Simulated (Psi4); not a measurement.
# NO2 (SMILES [O]N=O): levels of theory compared

We compute a comparison of 6 runs (UB3LYP/6-31G*, U-wB97M-V/cc-pVTZ, U-wB97X-V/cc-pVTZ, U-wB97X/cc-pVTZ, UB2PLYP/cc-pVTZ, UHSE06/cc-pVTZ) of NO2. 

The calculation is run with Psi4 1.11.

4 further runs of the same task are left out: 4 that didn't finish.

**What is known from experiment.**

Nitrogen dioxide is a bent molecule. In the gas phase, a compiled structure gives an N–O bond length of 1.188 ± 0.005 Å and an O–N–O angle of 134.10 ± 0.25° [4].

Its compiled enthalpy of formation from the elements, for the ideal gas at 0 K, is 8.59 ± 0.2 kcal/mol [1]. At 298 K, reference works give 34.23 ± 0.5 kJ/mol [2] and 7.93 kcal/mol [3]. The second of these is about 33 kJ/mol, so the two differ by roughly 1 kJ/mol, more than the uncertainty attached to the first. The molar heat capacity of the gas at constant volume is listed as 6.9 cal/(mol K) at room temperature [8].

The first adiabatic ionisation energy is 9.586 ± 0.002 eV [6] and the electron affinity 2.273 eV [7], both compiled values. The gas-phase proton affinity is tabulated as 591.0 kJ/mol [5]. For the oxygen 1s level, a compilation of gas-phase photoelectron data gives a binding energy of 541.3 eV [11].

The permanent electric dipole moment is listed as 0.316 × 10⁻¹⁸ esu cm, and the mean polarisability volume as 30.2 × 10⁻²⁵ cm³ [9].

In the near infrared, the ν₁+3ν₃ combination band of the main isotopologue, ¹⁶O¹⁴N¹⁶O, is centred at 5984.7 cm⁻¹, a value quoted from earlier work [10]. The same band of ¹⁸O¹⁴N¹⁸O was first observed at 5854 cm⁻¹, with a Fourier-transform spectrometer coupled to an optical cavity that lengthens the absorption path [10]. That measurement was made at room temperature on a gas mixture at a total pressure of 8.2 mbar, prepared by oxygen exchange between NO₂ and H₂¹⁸O [10]. Replacing both oxygen atoms thus lowers the band centre by about 131 cm⁻¹. Because of anharmonicity, both centres lie below the corresponding sums of harmonic wavenumbers.

Sources

[1] a printed reference work, on enthalpies of formation of small gas molecules
[2] a printed reference work, on thermodynamic properties of minerals and nitrogen compounds
[3] a printed reference work, on thermochemical properties of nickel, niobium and nitrogen compounds
[4] a printed reference work, on bond lengths and angles of inorganic molecules
[5] a printed reference work, on gas-phase proton affinities and ionisation energies
[6] a printed reference work, on ionisation energies of gas-phase atoms and small molecules
[7] a printed reference work, on electron affinities and ionization of atoms and molecules
[8] a printed reference work, on kinetic theory and specific heats of gases
[9] a printed reference work, on physical properties of adsorbate gases and vapors
[10] "Experimental observation of the ν1+3ν3 combination bands of 16O14N18O and 18O14N18O in the near infrared spectral region" (2024, doi:10.1016/j.heliyon.2024.e24853)
[11] a printed reference work, on core-level binding energies from photoelectron spectroscopy

The runs below aren't set against these values.

**1. The molecule**

The species is NO2 (3 atoms), meant as a doublet with charge 0. SMILES: `[O]N=O`. One bond was lengthened or shortened from a relaxed shape.

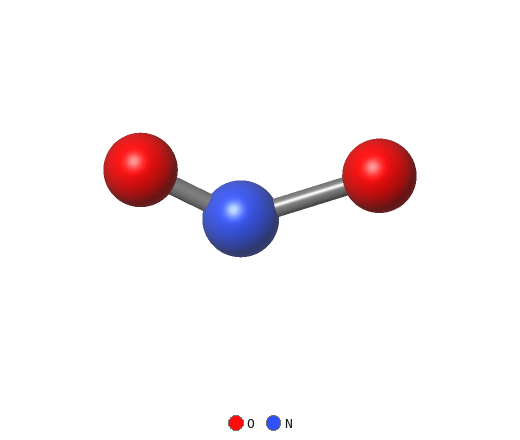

The structure, seen from a chosen angle (oxygen red, nitrogen blue).

**2. Energy and gradient at UB3LYP/6-31G(d) (spherical functions) (run 1)**

The input, job.json:

```json
{
 "schema_name": "qcschema_input",
 "schema_version": 1,
 "molecule": {
  "schema_name": "qcschema_molecule",
  "schema_version": 2,
  "symbols": ["O", "N", "O"],
  "geometry": [0.21433463, -2.66882808, -0.16387705, -0.68371992, -0.64100077, -0.44074082, 0.10523885, 2.06225812, 0.27452051],
  "molecular_charge": 0,
  "molecular_multiplicity": 2,
  "fix_symmetry": "c1",
  "fix_com": true,
  "fix_orientation": true
 },
 "driver": "gradient",
 "model": {
  "method": "b3lyp",
  "basis": "6-31G*"
 },
 "keywords": {
  "reference": "uks",
  "puream": true,
  "e_convergence": 1e-09,
  "d_convergence": 1e-08,
  "scf_type": "pk",
  "dft_radial_points": 99,
  "dft_spherical_points": 590,
  "maxiter": 100,
  "scf_properties": ["QUADRUPOLE", "LOWDIN_CHARGES", "MAYER_INDICES"]
 }
}
```

Run with:

```sh
$ psi4 --qcschema job.json -n 1 --memory 2200MB
```

stdout:

```text
[...]
  Running in c1 symmetry.
[...]
  Nuclear repulsion =   57.796282827446461
[...]
  Multiplicity = 2
[...]
  Nalpha       = 12
  Nbeta        = 11
[...]
    Number of basis functions: 42
[...]
   @UKS iter   1:  -204.85562193683486   -4.94498e-01   1.40228e-02 DIIS/ADIIS
[...]
   @UKS iter  19:  -205.00931948658979   -5.11591e-13   2.36110e-09 DIIS
[...]
   @S^2 Observed:                7.661412620E-01
[...]
  @UKS Final Energy:  -205.00931948658979
   => Energetics <=
    Nuclear Repulsion Energy =             57.7962828274464613
    One-Electron Energy =                -394.7353692718399998
    Two-Electron Energy =                 151.1565459217134162
    DFT Exchange-Correlation Energy =     -19.2267789639096947
    Empirical Dispersion Energy =           0.0000000000000000
    VV10 Nonlocal Energy =                  0.0000000000000000
    Total Energy =                       -205.0093194865897885
[...]
 Multipole Moments:
 ------------------------------------------------------------------------------------
     Multipole            Electronic (a.u.)      Nuclear  (a.u.)        Total (a.u.)
 ------------------------------------------------------------------------------------
 L = 1.  Multiply by 2.5417464519 to convert [e a0] to [Debye]
 Dipole X            :          2.1915383           -2.2294516           -0.0379133
 Dipole Y            :          8.8971446           -9.3395651           -0.4424204
 Dipole Z            :          2.1327732           -2.2000381           -0.0672649
 Magnitude           :                                                    0.4491078
 L = 2.  Multiply by 1.3450342976 to convert [e a0^2] to [Debye ang]
 Quadrupole XX       :        -15.1416241            3.7284269          -11.4131972
 Quadrupole XY       :          0.1240475            0.2279141            0.3519616
[...]
  -Total Gradient:
     Atom            X                  Y                   Z
    ------   -----------------  -----------------  -----------------
       1        0.005805578512    -0.050302149623    -0.002124843250
       2       -0.022462929970    -0.049115419021    -0.017433284264
       3        0.016656333475     0.099417017152     0.019557513695
[...]
```

The result, in JSON:

```text
{
 "driver": "gradient",
 "model": {
  "method": "b3lyp",
  "basis": "6-31G*"
 },
 "success": true,
 "return_result": [0.005805578511939469, -0.050302149622962755, -0.0021248432499510264, -0.02246292996969604, -0.049115419021079076, -0.017433284264438575, 0.016656333474572002, 0.09941701715228131, 0.019557513694978816],
 "properties": {
  "calcinfo_nbasis": 42,
  "calcinfo_nmo": 42,
  "calcinfo_nalpha": 12,
  "calcinfo_nbeta": 11,
  "calcinfo_natom": 3,
  "nuclear_repulsion_energy": 57.79628282744646,
  "return_energy": -205.0093194865898,
  "return_gradient": [0.005805578511939469, -0.050302149622962755, -0.0021248432499510264, -0.02246292996969604, -0.049115419021079076, -0.017433284264438575, 0.016656333474572002, 0.09941701715228131, 0.019557513694978816],
  "scf_one_electron_energy": -394.73536927184,
  "scf_two_electron_energy": 151.15654592171342,
  "scf_xc_energy": -19.226778963909695,
  "scf_dipole_moment": [-0.03791329731091686, -0.44242044912579814, -0.06726486395129916],
  "scf_total_energy": -205.0093194865898,
  "scf_total_gradient": [0.005805578511939469, -0.050302149622962755, -0.0021248432499510264, -0.02246292996969604, -0.049115419021079076, -0.017433284264438575, 0.016656333474572002, 0.09941701715228131, 0.019557513694978816],
  "scf_iterations": 19
 }
}
```

Wall time 14 s (1 thread of Intel Xeon Platinum 8259CL at 2.50GHz (Skylake/Cascade Lake), shared host); peak memory 0.4 GiB.

**3. A single-point energy at U-wB97M-V/cc-pVTZ (run 2)**

The input, calc.py:

```python
import psi4

psi4.set_memory('2200 MB')
psi4.set_num_threads(1)
psi4.core.set_output_file('output.dat', False)

mol = psi4.geometry("""
0 2
O      0.21433463    -2.66882808    -0.16387705
N     -0.68371992    -0.64100077    -0.44074082
O      0.10523885     2.06225812     0.27452051
units bohr
symmetry c1
""")

psi4.set_options({
    'basis': 'cc-pVTZ',
    'reference': 'uks',
    'puream': True,
    'e_convergence': 1e-09,
    'd_convergence': 1e-08,
    'scf_type': 'pk',
    'dft_radial_points': 99,
    'dft_spherical_points': 590,
    'maxiter': 100,
})

energy_value = psi4.energy('wb97m-v')
print(f'wb97m-v energy: {energy_value:.10f} Eh')
for k, v in sorted(psi4.core.scalar_variables().items()):
    print(f'{k:45s} {v:18.10f}')
```

Run with:

```sh
$ python calc.py
```

output.dat:

```text
[...]
  Running in c1 symmetry.
[...]
  Nuclear repulsion =   57.796282827446461
[...]
  Multiplicity = 2
[...]
  Nalpha       = 12
  Nbeta        = 11
[...]
    Number of basis functions: 90
[...]
   @UKS iter   1:  -204.84263548428018   -7.40192e-01   7.42238e-03 ADIIS/DIIS
[...]
   @UKS iter  21:  -205.03310201751995   -2.81375e-12   4.73204e-09 DIIS
[...]
   @S^2 Observed:                7.681189112E-01
[...]
    Orbital Energies [Eh]
    ---------------------
    Alpha Occupied:
       1A    -19.498963     2A    -19.427119     3A    -14.763592
       4A     -1.395919     5A     -1.133659     6A     -0.835423
       7A     -0.677076     8A     -0.662793     9A     -0.653364
      10A     -0.472906    11A     -0.456279    12A     -0.415289
    Alpha Virtual:
      13A     -0.040472    14A      0.078126    15A      0.325320
      16A      0.493280    17A      0.499679    18A      0.532454
      19A      0.547705    20A      0.617070    21A      0.654306
      22A      0.678671    23A      0.721147    24A      0.743518
      25A      0.760069    26A      1.000140    27A      1.009881
[...]
  @UKS Final Energy:  -205.03310201751995
   => Energetics <=
    Nuclear Repulsion Energy =             57.7962828274464613
    One-Electron Energy =                -394.6751892297909308
    Two-Electron Energy =                 149.0422615738853267
    DFT Exchange-Correlation Energy =     -17.2923540009873022
    Empirical Dispersion Energy =           0.0000000000000000
    VV10 Nonlocal Energy =                  0.0958968119264717
    Total Energy =                       -205.0331020175199512
[...]
 Multipole Moments:
 ------------------------------------------------------------------------------------
     Multipole            Electronic (a.u.)      Nuclear  (a.u.)        Total (a.u.)
 ------------------------------------------------------------------------------------
 L = 1.  Multiply by 2.5417464519 to convert [e a0] to [Debye]
 Dipole X            :         -0.0832180            0.0025599           -0.0806581
 Dipole Y            :         -0.5219729            0.0008877           -0.5210852
 Dipole Z            :         -0.0000000           -0.0000000           -0.0000000
 Magnitude           :                                                    0.5272907
[...]
```

The script printed:

```text
wb97m-v energy: -205.0331020175 Eh
CURRENT ENERGY                                   -205.0331020175
CURRENT REFERENCE ENERGY                         -205.0331020175
DD SOLVATION ENERGY                                 0.0000000000
DFT FUNCTIONAL TOTAL ENERGY                      -205.0331020175
DFT TOTAL ENERGY                                 -205.0331020175
DFT VV10 ENERGY                                     0.0958968119
DFT XC ENERGY                                     -17.2923540010
GRID ELECTRONS ALPHA                               12.0000000357
GRID ELECTRONS BETA                                11.0000000320
GRID ELECTRONS TOTAL                               23.0000000677
NUCLEAR REPULSION ENERGY                           57.7962828274
ONE-ELECTRON ENERGY                              -394.6751892298
PCM POLARIZATION ENERGY                             0.0000000000
PE ENERGY                                           0.0000000000
SCF ITERATION ENERGY                             -205.0331020175
SCF ITERATIONS                                     21.0000000000
SCF TOTAL ENERGY                                 -205.0331020175
TWO-ELECTRON ENERGY                               149.0422615739
XC GRID RADIAL POINTS                              99.0000000000
XC GRID SPHERICAL POINTS                          590.0000000000
XC GRID TOTAL POINTS                           165932.0000000000
```

Run time: 84 s. Hardware: 1 thread of Intel Xeon Platinum 8259CL at 2.50GHz (Skylake/Cascade Lake), shared host; peak memory 1.4 GiB.

**4. The energy at U-wB97X-V/cc-pVTZ (run 3)**

The input, job.json:

```json
{
  "schema_name": "qcschema_input",
  "schema_version": 1,
  "molecule": {
    "schema_name": "qcschema_molecule",
    "schema_version": 2,
    "symbols": ["O", "N", "O"],
    "geometry": [0.21433463, -2.66882808, -0.16387705, -0.68371992, -0.64100077, -0.44074082, 0.10523885, 2.06225812, 0.27452051],
    "molecular_charge": 0,
    "molecular_multiplicity": 2,
    "fix_symmetry": "c1",
    "fix_com": true,
    "fix_orientation": true
  },
  "driver": "energy",
  "model": {
    "method": "wb97x-v",
    "basis": "cc-pVTZ"
  },
  "keywords": {
    "reference": "uks",
    "puream": true,
    "e_convergence": 1e-09,
    "d_convergence": 1e-08,
    "scf_type": "pk",
    "dft_radial_points": 99,
    "dft_spherical_points": 590,
    "maxiter": 100
  }
}
```

Run with:

```sh
$ psi4 --qcschema job.json -n 1 --memory 2200MB
```

stdout:

```text
[...]
  Running in c1 symmetry.
[...]
  Nuclear repulsion =   57.796282827446461
[...]
  Multiplicity = 2
[...]
  Nalpha       = 12
  Nbeta        = 11
[...]
    Number of basis functions: 90
[...]
   @UKS iter   1:  -204.82241117840854   -7.43655e-01   7.46713e-03 DIIS/ADIIS
[...]
   @UKS iter  23:  -205.01410068500542   -9.32232e-12   7.33120e-09 DIIS
[...]
   @S^2 Observed:                7.734739967E-01
[...]
    Orbital Energies [Eh]
    ---------------------
    Alpha Occupied:
       1A    -19.382115     2A    -19.308734     3A    -14.670030
       4A     -1.399540     5A     -1.136616     6A     -0.838361
       7A     -0.681132     8A     -0.669654     9A     -0.658769
      10A     -0.475755    11A     -0.457037    12A     -0.422368
    Alpha Virtual:
      13A     -0.041454    14A      0.080226    15A      0.336737
      16A      0.503895    17A      0.510823    18A      0.542272
      19A      0.556963    20A      0.626466    21A      0.664155
      22A      0.690150    23A      0.732009    24A      0.756506
      25A      0.772342    26A      1.005733    27A      1.015657
[...]
  @UKS Final Energy:  -205.01410068500542
   => Energetics <=
    Nuclear Repulsion Energy =             57.7962828274464613
    One-Electron Energy =                -394.6786057143666540
    Two-Electron Energy =                 148.7128446614491679
    DFT Exchange-Correlation Energy =     -16.9405301522690657
    Empirical Dispersion Energy =           0.0000000000000000
    VV10 Nonlocal Energy =                  0.0959076927346672
    Total Energy =                       -205.0141006850054168
[...]
 Multipole Moments:
 ------------------------------------------------------------------------------------
     Multipole            Electronic (a.u.)      Nuclear  (a.u.)        Total (a.u.)
 ------------------------------------------------------------------------------------
 L = 1.  Multiply by 2.5417464519 to convert [e a0] to [Debye]
 Dipole X            :          2.1788177           -2.2294516           -0.0506339
 Dipole Y            :          8.8156609           -9.3395651           -0.5239042
 Dipole Z            :          2.1172519           -2.2000381           -0.0827861
 Magnitude           :                                                    0.5328161
[...]
```

The result, in JSON:

```text
{
 "driver": "energy",
 "model": {
  "method": "wb97x-v",
  "basis": "cc-pVTZ"
 },
 "success": true,
 "return_result": -205.01410068500542,
 "properties": {
  "calcinfo_nbasis": 90,
  "calcinfo_nmo": 90,
  "calcinfo_nalpha": 12,
  "calcinfo_nbeta": 11,
  "calcinfo_natom": 3,
  "nuclear_repulsion_energy": 57.79628282744646,
  "return_energy": -205.01410068500542,
  "scf_one_electron_energy": -394.67860571436665,
  "scf_two_electron_energy": 148.71284466144917,
  "scf_vv10_energy": 0.09590769273466722,
  "scf_xc_energy": -16.940530152269066,
  "scf_dipole_moment": [-0.05063393154082663, -0.5239041938530136, -0.08278613794542888],
  "scf_total_energy": -205.01410068500542,
  "scf_iterations": 23
 }
}
```

Wall time 72 s (1 thread of Intel Xeon Platinum 8259CL at 2.50GHz (Skylake/Cascade Lake), shared host); peak memory 0.79 GiB.

Runs 4 to 5 aren't shown in full; the table further down has their settings and results.

**5. The energy at UHSE06/cc-pVTZ (run 6)**

The input, no2.json:

```json
{
 "schema_name": "qcschema_input",
 "schema_version": 1,
 "molecule": {
  "schema_name": "qcschema_molecule",
  "schema_version": 2,
  "symbols": ["O", "N", "O"],
  "geometry": [0.21433463, -2.66882808, -0.16387705, -0.68371992, -0.64100077, -0.44074082, 0.10523885, 2.06225812, 0.27452051],
  "molecular_charge": 0,
  "molecular_multiplicity": 2,
  "fix_symmetry": "c1"
 },
 "driver": "energy",
 "model": {
  "method": "hse06",
  "basis": "cc-pVTZ"
 },
 "keywords": {
  "reference": "uks",
  "puream": true,
  "e_convergence": 1e-09,
  "d_convergence": 1e-08,
  "scf_type": "pk",
  "dft_radial_points": 99,
  "dft_spherical_points": 590,
  "maxiter": 100,
  "scf_properties": ["WIBERG_LOWDIN_INDICES", "DIPOLE", "MULLIKEN_CHARGES"]
 }
}
```

Run with:

```sh
$ psi4 --qcschema no2.json -n 1 --memory 2200MB
```

stdout:

```text
[...]
  Running in c1 symmetry.
[...]
  Nuclear repulsion =   57.796282827446461
[...]
  Multiplicity = 2
[...]
  Nalpha       = 12
  Nbeta        = 11
[...]
    Number of basis functions: 90
[...]
   @UKS iter   1:  -204.75830825335947   -5.09757e-01   6.39490e-03 DIIS/ADIIS
[...]
   @UKS iter  17:  -204.89261454686186   -2.53237e-11   8.97149e-09 DIIS
[...]
   @S^2 Observed:                7.708959878E-01
[...]
  @UKS Final Energy:  -204.89261454686186
   => Energetics <=
    Nuclear Repulsion Energy =             57.7962828274464613
    One-Electron Energy =                -394.7793666836385000
    Two-Electron Energy =                 150.3263691606284169
    DFT Exchange-Correlation Energy =     -18.2358998512982424
    Empirical Dispersion Energy =           0.0000000000000000
    VV10 Nonlocal Energy =                  0.0000000000000000
    Total Energy =                       -204.8926145468618643
[...]
 Multipole Moments:
 ------------------------------------------------------------------------------------
     Multipole            Electronic (a.u.)      Nuclear  (a.u.)        Total (a.u.)
 ------------------------------------------------------------------------------------
 L = 1.  Multiply by 2.5417464519 to convert [e a0] to [Debye]
 Dipole X            :         -0.0720206            0.0025599           -0.0694607
 Dipole Y            :         -0.4905131            0.0008877           -0.4896255
 Dipole Z            :         -0.0000000           -0.0000000           -0.0000000
 Magnitude           :                                                    0.4945279
[...]
  Mulliken Charges: (a.u.)
   Center  Symbol    Alpha    Beta     Spin     Total
       1     O     4.08362  3.95593  0.12769 -0.03955
       2     N     3.49565  3.26238  0.23327  0.24197
       3     O     4.42073  3.78169  0.63904 -0.20242
   Total alpha = 12.00000, Total beta = 11.00000, Total charge =  0.00000
  Wiberg Bond Indices using Orthogonal Lowdin Orbitals:
  Total Bond Index:
  Irrep: 1 Size: 3 x 3
[...]
```

The result, in JSON:

```text
{
 "driver": "energy",
 "model": {
  "method": "hse06",
  "basis": "cc-pVTZ"
 },
 "success": true,
 "return_result": -204.89261454686186,
 "properties": {
  "calcinfo_nbasis": 90,
  "calcinfo_nmo": 90,
  "calcinfo_nalpha": 12,
  "calcinfo_nbeta": 11,
  "calcinfo_natom": 3,
  "nuclear_repulsion_energy": 57.79628282744646,
  "return_energy": -204.89261454686186,
  "scf_one_electron_energy": -394.7793666836385,
  "scf_two_electron_energy": 150.32636916062842,
  "scf_xc_energy": -18.235899851298242,
  "scf_dipole_moment": [-0.06946068172113512, -0.48962545485954967, -2.1865116781659254e-12],
  "scf_total_energy": -204.89261454686186,
  "scf_iterations": 17
 }
}
```

Run time: 38 s. Hardware: 1 thread of Intel Xeon Platinum 8259CL at 2.50GHz (Skylake/Cascade Lake), shared host; peak memory 0.79 GiB.

**6. All runs side by side**

| run | level | task | frozen core orbitals | energy (Eh) | dipole moment (D) | HOMO energy (eV) | LUMO energy (eV) | wall time |
| --- | --- | --- | --- | --- | --- | --- | --- | --- |
| 1 | UB3LYP/6-31G* (spherical functions) | gradient | 0 | -205.009319 | 1.14 | -8.61 | -4.55 | 14 s |
| 2 | U-wB97M-V/cc-pVTZ | energy | 0 | -205.033102 | 1.34 | -11.30 | -2.14 | 84 s |
| 3 | U-wB97X-V/cc-pVTZ | energy | 0 | -205.014101 | 1.35 | -11.43 | -2.07 | 72 s |
| 4 | U-wB97X/cc-pVTZ | gradient | 0 | -205.029250 | 1.35 | -11.43 | -2.09 | 41 s |
| 5 | UB2PLYP/cc-pVTZ (density fitting for correlation) | energy | 3 | -204.966239 | – | -10.37 | -2.33 | 22 s |
| 6 | UHSE06/cc-pVTZ | energy | 0 | -204.892615 | 1.26 | -8.71 | -4.78 | 38 s |

**7. What came out**

```
                                 quantity          value
                      run 6: total energy  -204.89261 Eh
                     run 6: dipole moment         1.26 D
run 6: HOMO energy (highest over α and β)       -8.71 eV
 run 6: LUMO energy (lowest over α and β)       -4.78 eV
                              run 6: ⟨S²⟩          0.771
```

What this shows: Over runs 1, 2, 3, 4, 6 the dipole moment (its size) runs from 1.14 D (UB3LYP/6-31G*) to 1.35 D (U-wB97X-V/cc-pVTZ). The two ends differ in method and basis. Totals of different functionals can't be ranked against each other. All runs together took 4.5 min, the longest 84 s.
